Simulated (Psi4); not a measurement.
# UHF/cc-pCVDZ (sweep point 2) run of NO2 (nitrogen dioxide)

What is the vertical electron affinity of NO2 (nitrogen dioxide) at UHF/cc-pCVDZ (sweep point 2)? 

The results are computed with Psi4 1.11.

**What is known from experiment.**

Nitrogen dioxide is a bent molecule. In the gas phase, a compiled structure gives an N–O bond length of 1.188 ± 0.005 Å and an O–N–O angle of 134.10 ± 0.25° [4].

Its compiled enthalpy of formation from the elements, for the ideal gas at 0 K, is 8.59 ± 0.2 kcal/mol [1]. At 298 K, reference works give 34.23 ± 0.5 kJ/mol [2] and 7.93 kcal/mol [3]. The second of these is about 33 kJ/mol, so the two differ by roughly 1 kJ/mol, more than the uncertainty attached to the first. The molar heat capacity of the gas at constant volume is listed as 6.9 cal/(mol K) at room temperature [8].

The first adiabatic ionisation energy is 9.586 ± 0.002 eV [6] and the electron affinity 2.273 eV [7], both compiled values. The gas-phase proton affinity is tabulated as 591.0 kJ/mol [5]. For the oxygen 1s level, a compilation of gas-phase photoelectron data gives a binding energy of 541.3 eV [11].

The permanent electric dipole moment is listed as 0.316 × 10⁻¹⁸ esu cm, and the mean polarisability volume as 30.2 × 10⁻²⁵ cm³ [9].

In the near infrared, the ν₁+3ν₃ combination band of the main isotopologue, ¹⁶O¹⁴N¹⁶O, is centred at 5984.7 cm⁻¹, a value quoted from earlier work [10]. The same band of ¹⁸O¹⁴N¹⁸O was first observed at 5854 cm⁻¹, with a Fourier-transform spectrometer coupled to an optical cavity that lengthens the absorption path [10]. That measurement was made at room temperature on a gas mixture at a total pressure of 8.2 mbar, prepared by oxygen exchange between NO₂ and H₂¹⁸O [10]. Replacing both oxygen atoms thus lowers the band centre by about 131 cm⁻¹. Because of anharmonicity, both centres lie below the corresponding sums of harmonic wavenumbers.

Sources

[1] a printed reference work, on enthalpies of formation of small gas molecules
[2] a printed reference work, on thermodynamic properties of minerals and nitrogen compounds
[3] a printed reference work, on thermochemical properties of nickel, niobium and nitrogen compounds
[4] a printed reference work, on bond lengths and angles of inorganic molecules
[5] a printed reference work, on gas-phase proton affinities and ionisation energies
[6] a printed reference work, on ionisation energies of gas-phase atoms and small molecules
[7] a printed reference work, on electron affinities and ionization of atoms and molecules
[8] a printed reference work, on kinetic theory and specific heats of gases
[9] a printed reference work, on physical properties of adsorbate gases and vapors
[10] "Experimental observation of the ν1+3ν3 combination bands of 16O14N18O and 18O14N18O in the near infrared spectral region" (2024, doi:10.1016/j.heliyon.2024.e24853)
[11] a printed reference work, on core-level binding energies from photoelectron spectroscopy

The runs below aren't set against these values.

**1. The molecule**

NO2 has 3 atoms, charge 0, and is taken as a doublet. As SMILES, `[O]N=O`. Geometry: relaxed at GFN2-xTB.

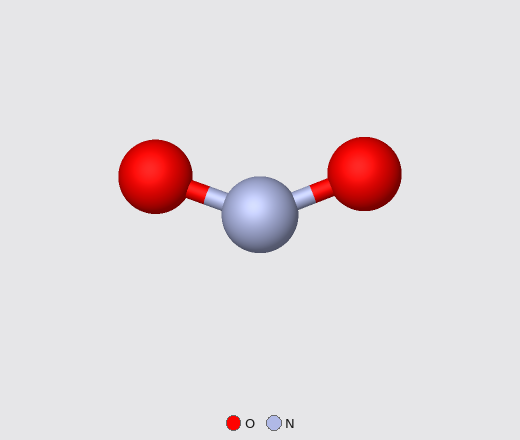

The structure, seen from a chosen angle (oxygen red, nitrogen light blue).

**2. The energy at UHF/cc-pCVDZ (sweep point 2)**

Input file no2.in:

```
memory 1.6 GB

molecule molecule1 {
  0 2
  O      0.201690    -1.092400    -0.004860
  N     -0.247880    -0.008390    -0.136210
  O      0.046180     1.100790     0.141070
  units angstrom
  symmetry c1
}

set {
  reference uhf
  puream true
  scf_type pk
  maxiter 150
}

e_tot = energy('hf/cc-pCVDZ')
```

Started as:

```bash
$ psi4 -i no2.in -o no2.out -n 1
```

no2.out:

```text
[...]
  Running in c1 symmetry.
[...]
  Nuclear repulsion =   65.567001235854448
[...]
  Multiplicity = 2
[...]
  Nalpha       = 12
  Nbeta        = 11
[...]
    Number of basis functions: 54
[...]
   @UHF iter   1:  -203.94910665394269   -4.43097e-01   9.82942e-03 ADIIS/DIIS
[...]
   @UHF iter  11:  -204.05163571176075   -6.93262e-08   8.24032e-07 DIIS
[...]
   @S^2 Observed:                7.669176106E-01
[...]
    Orbital Energies [Eh]
    ---------------------
    Alpha Occupied:
       1A    -20.683537     2A    -20.683385     3A    -15.871087
       4A     -1.690195     5A     -1.512821     6A     -0.963391
       7A     -0.839023     8A     -0.804025     9A     -0.770077
      10A     -0.596136    11A     -0.525469    12A     -0.484046
    Alpha Virtual:
      13A      0.090940    14A      0.444748    15A      0.588439
      16A      0.828861    17A      0.873216    18A      0.887271
      19A      0.899293    20A      1.062271    21A      1.145022
      22A      1.179041    23A      1.183046    24A      1.237265
      25A      1.252642    26A      1.776218    27A      1.816251
[...]
  @UHF Final Energy:  -204.05163571176075
   => Energetics <=
    Nuclear Repulsion Energy =             65.5670012358544483
    One-Electron Energy =                -409.3875473464315746
    Two-Electron Energy =                 139.7689103988163879
    Total Energy =                       -204.0516357117607527
  UHF NO Occupations:
  HONO-2 :   10  A 1.9974407
  HONO-1 :   11  A 1.9952563
[...]
 Multipole Moments:
 ------------------------------------------------------------------------------------
     Multipole            Electronic (a.u.)      Nuclear  (a.u.)        Total (a.u.)
 ------------------------------------------------------------------------------------
 L = 1.  Multiply by 2.5417464519 to convert [e a0] to [Debye]
 Dipole X            :         -0.2578324            0.0020984           -0.2557340
 Dipole Y            :         -0.0068585            0.0000625           -0.0067960
 Dipole Z            :         -0.0000000            0.0000000           -0.0000000
 Magnitude           :                                                    0.2558243
[...]
```

Wall time 3.6 s (1 thread of Intel Xeon Platinum 8488C (Sapphire Rapids), shared host); peak memory 0.23 GiB.

**3. The singlet anion**

Input file calc.dat:

```
memory 1600 MB

molecule molecule1 {
  -1 1
  O      0.201690    -1.092400    -0.004860
  N     -0.247880    -0.008390    -0.136210
  O      0.046180     1.100790     0.141070
  symmetry c1
}

set globals {
  puream   true
  scf_type pk
}

result, w = energy('scf/cc-pCVDZ', return_wfn=True)
```

Started as:

```bash
$ psi4 -i calc.dat -o calc.out -n 1
```

calc.out:

```text
[...]
  Running in c1 symmetry.
[...]
  Nuclear repulsion =   65.567001235854448
[...]
  Multiplicity = 1
[...]
  Nalpha       = 12
  Nbeta        = 12
[...]
    Number of basis functions: 54
[...]
   @RHF iter   1:  -203.95773660441949   -4.51727e-01   8.78518e-03 ADIIS/DIIS
[...]
   @RHF iter   9:  -204.03514165312419   -2.97283e-09   5.22489e-07 DIIS
[...]
    Orbital Energies [Eh]
    ---------------------
    Doubly Occupied:
       1A    -20.274792     2A    -20.274651     3A    -15.414531
       4A     -1.283640     5A     -1.109924     6A     -0.555982
       7A     -0.423387     8A     -0.419137     9A     -0.385356
      10A     -0.207440    11A     -0.168925    12A     -0.035339
[...]
  @RHF Final Energy:  -204.03514165312419
   => Energetics <=
    Nuclear Repulsion Energy =             65.5670012358544483
    One-Electron Energy =                -418.0980847907600264
    Two-Electron Energy =                 148.4959419017814071
    Total Energy =                       -204.0351416531241853
[...]
 Multipole Moments:
 ------------------------------------------------------------------------------------
     Multipole            Electronic (a.u.)      Nuclear  (a.u.)        Total (a.u.)
 ------------------------------------------------------------------------------------
 L = 1.  Multiply by 2.5417464519 to convert [e a0] to [Debye]
 Dipole X            :          0.0432977            0.0020984            0.0453961
 Dipole Y            :          0.0022831            0.0000625            0.0023456
 Dipole Z            :          0.0000000            0.0000000            0.0000000
 Magnitude           :                                                    0.0454566
[...]
```

Wall time 2.6 s (1 thread of Intel Xeon Platinum 8488C (Sapphire Rapids), shared host); peak memory 0.23 GiB.

**4. What came out**

At UHF/cc-pCVDZ (sweep point 2):

```
                                                            quantity          value
                                           doublet NO2: total energy  -204.05164 Eh
                                          doublet NO2: dipole moment         0.65 D
                     doublet NO2: HOMO energy (highest over α and β)      -13.17 eV
                      doublet NO2: LUMO energy (lowest over α and β)        1.82 eV
                                                   doublet NO2: ⟨S²⟩          0.767
                                         singlet anion: total energy  -204.03514 Eh
                                          singlet anion: HOMO energy       -0.96 eV
                                          singlet anion: LUMO energy       13.09 eV
singlet anion: HOMO–LUMO gap (to an unbound level, set by the basis)       14.05 eV
                   vertical electron affinity (to the singlet anion)      -0.449 eV
```

The anion lies 0.45 eV (10.4 kcal/mol) above the neutral: the electron isn't bound at this level, and such a value depends on the basis. Without diffuse functions anions come out too high. Hartree–Fock misses the correlation that binds many anions.
